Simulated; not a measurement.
**SO3 (sulfur trioxide): levels of theory compared**

We compute a comparison of 6 runs (UHF/STO-3G, UB3LYP/STO-3G, UPBE/STO-3G, r2SCAN/STO-3G, MP2/STO-3G, UMP2/STO-3G) of SO3 (sulfur trioxide). 

The calculation is run with an electronic-structure code.

48 further runs of the same task are left out: 12 that didn't finish, 36 set aside as unsound or not needed.

**Experimental background.**

Sulfur trioxide, SO₃, free molecule

The free SO₃ molecule is planar with D₃h symmetry, its three equivalent S–O bonds having strong multiple-bond character and a length of 1.4198 Å from infrared spectroscopy, a compiled value [8]. Removing one oxygen atom to leave SO₂ takes 342.7 kJ/mol in a reference compilation [7]. A static well depth exceeds the zero-kelvin dissociation energy by roughly 14 kJ/mol, the zero-point energy lost when the bond breaks.

For formation of the gas from the elements, reference works give enthalpies of −94.6 kcal/mol at 298.16 K [1], −94.39 kcal/mol at 298.15 K [2] and −395.4 kJ/mol [3]; these agree to within about 1 kJ/mol. The compiled standard molar entropy of the gas is 256.65 J/(mol K) at 298.15 K [4].

The electrons are firmly held, with a compiled first ionisation energy of 12.82 eV [6]. The oxygen atoms are only weakly basic: the compiled proton affinity is 588.3 kJ/mol [5], well below that of water.

The asymmetric stretch ν₃ is represented by an infrared band at 1396 cm⁻¹, assigned to SO₃ in an SO₂-containing mixed ice irradiated with soft X-rays at 50 K [9]. The same table also lists the band for unirradiated ice at 90 K [9], which makes its assignment to an irradiation product uncertain. It belongs in any case to a molecule in ice, and is a poor reference for the free molecule.

Sources

[1] a printed reference work, on thermodynamic properties and molecular dipole moments tables
[2] a printed reference work, on heats and free energies of formation of compounds
[3] a printed reference work, on standard thermodynamic properties of inorganic and organic substances
[4] a printed reference work, on thermochemical data of inorganic oxides and sulfates
[5] a printed reference work, on gas-phase proton affinities of small molecules
[6] a printed reference work, on ionisation energies of gas-phase atoms and small molecules
[7] a printed reference work, on melting points, boiling points and bond dissociation energies
[8] a printed reference work, on gas-phase molecular structures of inorganic molecules
[9] "The effect of broadband soft X-rays in SO2-containing ices: Implication on the photochemistry of ices towards young stellar objects" (2015, arXiv:1509.00237)

This is context; the session makes no direct comparison.

### 1 The system as given

SO3: 4 atoms, total charge 0, spin state singlet. As SMILES, `O=S(=O)=O`. The S2–O1 distance was set to 3.545 Å, away from the relaxed value. At this shape a bond of the SMILES string is far longer than usual.

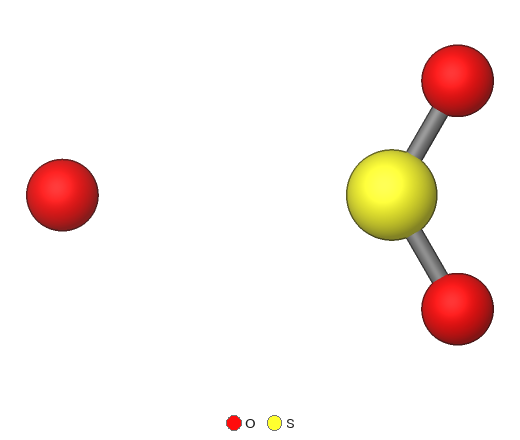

The structure, seen from a chosen angle (oxygen red, sulfur yellow).

### 2 A single-point energy at UHF/STO-3G (run 1)

in.yaml

```yaml
basis:
  gaussian: {orbitals: STO-3G}
crystal:
  periodic: [false, false, false]
  atoms:
    - symbol: O
      position_ang: [-2.800652, -1.709176, 1.341071]
    - symbol: S
      position_ang: [0.000050, -0.000150, -0.000380]
    - symbol: O
      position_ang: [1.307630, -0.327510, 0.440320]
    - symbol: O
      position_ang: [-0.187450, 1.011420, -0.976150]
magnetization: {spin_polarized: true}
hamiltonian: {xc: hf}
accuracy: high
```

Launch:

```
dft run in.yaml --threads 1 --pin off --max-ram 2610MiB --events-out events.jsonl --progress --plain --runs-dir runs
```

The log of the run:

```text
Warning: RAYON_NUM_THREADS=1 ignored (pool sized by the plan → 1); use --threads N
Functional definition: HF
  name "HF"
  exchange = exact_x
  correlation = 0
413 factors; integrals over basis functions are off by at most 2.4e-8 eV
mean field evaluation 1: about -16662.9904 eV, gradient 2.2e1 eV
mean field evaluation 2: about -16663.0370 eV, gradient 2.2e1 eV
mean field evaluation 4: about -16655.4372 eV, gradient 3.6e1 eV
mean field evaluation 8: about -16714.0507 eV, gradient 5.5e0 eV
mean field evaluation 16: about -16719.0671 eV, gradient 1.6e0 eV
mean field evaluation 32: about -16717.2422 eV, gradient 4.4e0 eV
mean field evaluation 64: about -16661.5299 eV, gradient 1.5e1 eV
mean field evaluation 96: about -16719.5444 eV, gradient 1.6e-1 eV
mean field evaluation 128: about -16714.9719 eV, gradient 1.2e1 eV
mean field evaluation 160: about -16713.2075 eV, gradient 2.1e1 eV
mean field evaluation 192: about -16719.5492 eV, gradient 7.4e-4 eV
mean field evaluation 224: about -16719.5485 eV, gradient 3.2e-3 eV
mean field evaluation 256: about -16717.6407 eV, gradient 1.8e0 eV
mean field evaluation 288: about -16717.2573 eV, gradient 1.0e0 eV
mean field evaluation 320: about -16715.8995 eV, gradient 2.0e0 eV
mean field evaluation 352: about -16719.1256 eV, gradient 1.2e-3 eV
mean field -16719.54922440 eV, -614.4321010793 hartree, gradient 1.1e-8 eV, S^2 2.003928; 5 other end points of the search recorded, 0 dependent functions left out
reference -16719.54922440 eV, -614.4321010793 hartree; 20, 20 occupied and 4, 4 virtual orbitals, 413 factors
Total energy: -16719.54922440 eV, -614.4321010793 hartree
```

Run time: 3 s. Hardware: 1 thread of Arm Neoverse V1, shared host.

### 3 A single-point energy at UB3LYP/STO-3G (run 2)

molecule.yaml

```yaml
crystal:
  periodic: [false, false, false]
  atoms:
    - {symbol: O, position_ang: [-2.800652, -1.709176, 1.341071]}
    - {symbol: S, position_ang: [0.000050, -0.000150, -0.000380]}
    - {symbol: O, position_ang: [1.307630, -0.327510, 0.440320]}
    - {symbol: O, position_ang: [-0.187450, 1.011420, -0.976150]}
basis:
  gaussian:
    orbitals: STO-3G
accuracy: high
magnetization:
  spin_polarized: true
  initial_magnetization: 0
hamiltonian:
  xc: {name: B3LYP}
```

Launch:

```
dft run molecule.yaml --threads 1 --pin off --max-ram 2610MiB --events-out events.jsonl --progress --plain --runs-dir runs
```

The log of the run:

```text
Warning: RAYON_NUM_THREADS=1 ignored (pool sized by the plan → 1); use --threads N
Functional definition: B3LYP
  name "B3LYP"
  parameter a0 = 0.2
  parameter ax = 0.72
  parameter ac = 0.81
  exchange = (1 - a0 - ax)*slater_x + ax*b88_x + a0*exact_x
  correlation = (1 - ac)*vwn_rpa_c + ac*lyp_c
413 factors; integrals over basis functions are off by at most 2.4e-8 eV
mean field evaluation 1: about -16706.5542 eV, gradient 2.8e1 eV
mean field evaluation 2: about -16209.1936 eV, gradient 1.5e1 eV
mean field evaluation 4: about -16699.9247 eV, gradient 3.7e1 eV
mean field evaluation 8: about -16757.2707 eV, gradient 9.2e-1 eV
mean field evaluation 16: about -16759.6967 eV, gradient 2.0e-1 eV
mean field evaluation 32: about -16759.7003 eV, gradient 3.5e-3 eV
mean field evaluation 64: about -16759.7008 eV, gradient 1.4e-3 eV
mean field -16759.70074931 eV, -615.9076424041 hartree, gradient 1.9e-8 eV, S^2 1.000000; 7 other end points of the search recorded, 0 dependent functions left out
reference -16759.70077183 eV, -615.9076432314 hartree; 20, 20 occupied and 4, 4 virtual orbitals, 413 factors
Total energy: -16759.70077183 eV, -615.9076432314 hartree
```

It took 40 s on 1 thread of Arm Neoverse V1, shared host; peak memory 0.15 GiB.

Runs 3 to 4 aren't shown in full; the table further down has their settings and results.

### 4 A single-point energy at MP2/STO-3G (run 5)

molecule.yaml, as its differences from that of step 3:

```diff
@@ -10,7 +10,5 @@
     orbitals: STO-3G
+correlation:
+  method: mp2
+  frozen_orbitals: {O: 1, S: 5}
 accuracy: high
-magnetization:
-  spin_polarized: true
-  initial_magnetization: 0
-hamiltonian:
-  xc: {name: B3LYP}
```

Launch:

```
dft run molecule.yaml --threads 1 --pin off --max-ram 2610MiB --events-out events.jsonl --progress --plain --runs-dir runs
```

The log of the run (excerpt; [...] marks lines left out):

```text
Warning: RAYON_NUM_THREADS=1 ignored (pool sized by the plan → 1); use --threads N
[... 2 set-up lines as earlier in the session ...]
[...]
413 factors; integrals over basis functions are off by at most 2.4e-8 eV
[...]
mean field -16714.69973860 eV, -614.2538857630 hartree, gradient 1.6e-8 eV, S^2 0.000000; 10 other end points of the search recorded, 0 dependent functions left out; unrestricted orbitals would lower it
[...]
unrestricted determinant -16719.12573903 eV, -614.4165382790 hartree, S^2 1.8542
8 core orbitals not correlated: weight in the atoms' cores, before any rotation towards them, 1.000 or more for the frozen orbitals, at most 0.000 for the correlated occupied ones
reference -16714.69973860 eV, -614.2538857630 hartree; 12, 12 occupied and 4, 4 virtual orbitals, 413 factors
second order -5.55015149 eV of doubles, -0.00000000 eV of singles
Total energy: -16720.24989008 eV, -614.4578500682 hartree
```

Wall time 1.1 s (1 thread of Arm Neoverse V1, shared host).

### 5 The energy at UMP2/STO-3G (run 6)

run.yaml

```yaml
crystal:
  periodic: [false, false, false]
  atoms:
    - {symbol: O, position_ang: [-2.800652, -1.709176, 1.341071]}
    - {symbol: S, position_ang: [0.000050, -0.000150, -0.000380]}
    - {symbol: O, position_ang: [1.307630, -0.327510, 0.440320]}
    - {symbol: O, position_ang: [-0.187450, 1.011420, -0.976150]}
basis:
  gaussian:
    orbitals: STO-3G
magnetization:
  spin_polarized: true
correlation:
  method: mp2
  frozen_orbitals: {O: 1, S: 5}
accuracy: high
```

Launch:

```
dft run run.yaml --threads 1 --pin off --max-ram 2610MiB --events-out events.jsonl --progress --plain --runs-dir runs
```

The log of the run (excerpt; [...] marks lines left out):

```text
Warning: RAYON_NUM_THREADS=1 ignored (pool sized by the plan → 1); use --threads N
[... 2 set-up lines as earlier in the session ...]
[...]
413 factors; integrals over basis functions are off by at most 2.4e-8 eV
[...]
mean field -16719.54922440 eV, -614.4321010793 hartree, gradient 1.1e-8 eV, S^2 2.003928; 16 other end points of the search recorded, 0 dependent functions left out
8 core orbitals not correlated: weight in the atoms' cores, before any rotation towards them, 1.000 or more for the frozen orbitals, at most 0.000 for the correlated occupied ones
reference -16719.54922440 eV, -614.4321010793 hartree; 12, 12 occupied and 4, 4 virtual orbitals, 413 factors
second order -1.50844132 eV of doubles, -0.00000000 eV of singles
Total energy: -16721.05766572 eV, -614.4875352754 hartree
```

Run time: 4.5 s. Hardware: 1 thread of Arm Neoverse V1, shared host.

### 6 All runs side by side

```csv
run,level,frozen core orbitals,energy (Eh),⟨S²⟩,wall time
1,UHF/STO-3G,–,-614.432101,2.004,3 s
2,UB3LYP/STO-3G,–,-615.907643,1.000,40 s
3,UPBE/STO-3G,–,-615.524220,1.000,59 s
4,r2SCAN/STO-3G,–,-615.759367,–,26 s
5,MP2/STO-3G,8,-614.457850,–,1.1 s
6,UMP2/STO-3G,8,-614.487535,2.004,4.5 s
```

### 7 Outcome

```
                                          quantity          value
                               run 6: total energy  -614.48754 Eh
run 6: correlation energy (8 core orbitals frozen)      -55.4 mEh
          run 6: ⟨S²⟩ of the reference determinant          2.004
```

What this shows: Below the UHF energy at the same shape and in the same basis (STO-3G): MP2 -25.7 mEh; UMP2 -55.4 mEh. Some of these start from another determinant than that one, so these aren't their correlation energies. Totals of different functionals can't be ranked against each other. In run 5 the log says that unrestricted orbitals would lower the reference, so the values rest on an unstable closed-shell determinant (other closed-shell runs at this shape may share the fault). In runs 1, 2, 3, 4, 5, 6 the basis is minimal, so the values are rough. In runs 4, 5 a closed-shell determinant meets a far-stretched bond, which it describes badly. Spin contamination of the reference: run 1 ⟨S²⟩ = 2.00, run 6 ⟨S²⟩ = 2.00, run 3 ⟨S²⟩ = 1.00, run 2 ⟨S²⟩ = 1.00. Where it is this large, the reference is a mixture of spin states, and values that rest on it are in doubt. All runs together took 2.2 min, the longest 59 s.
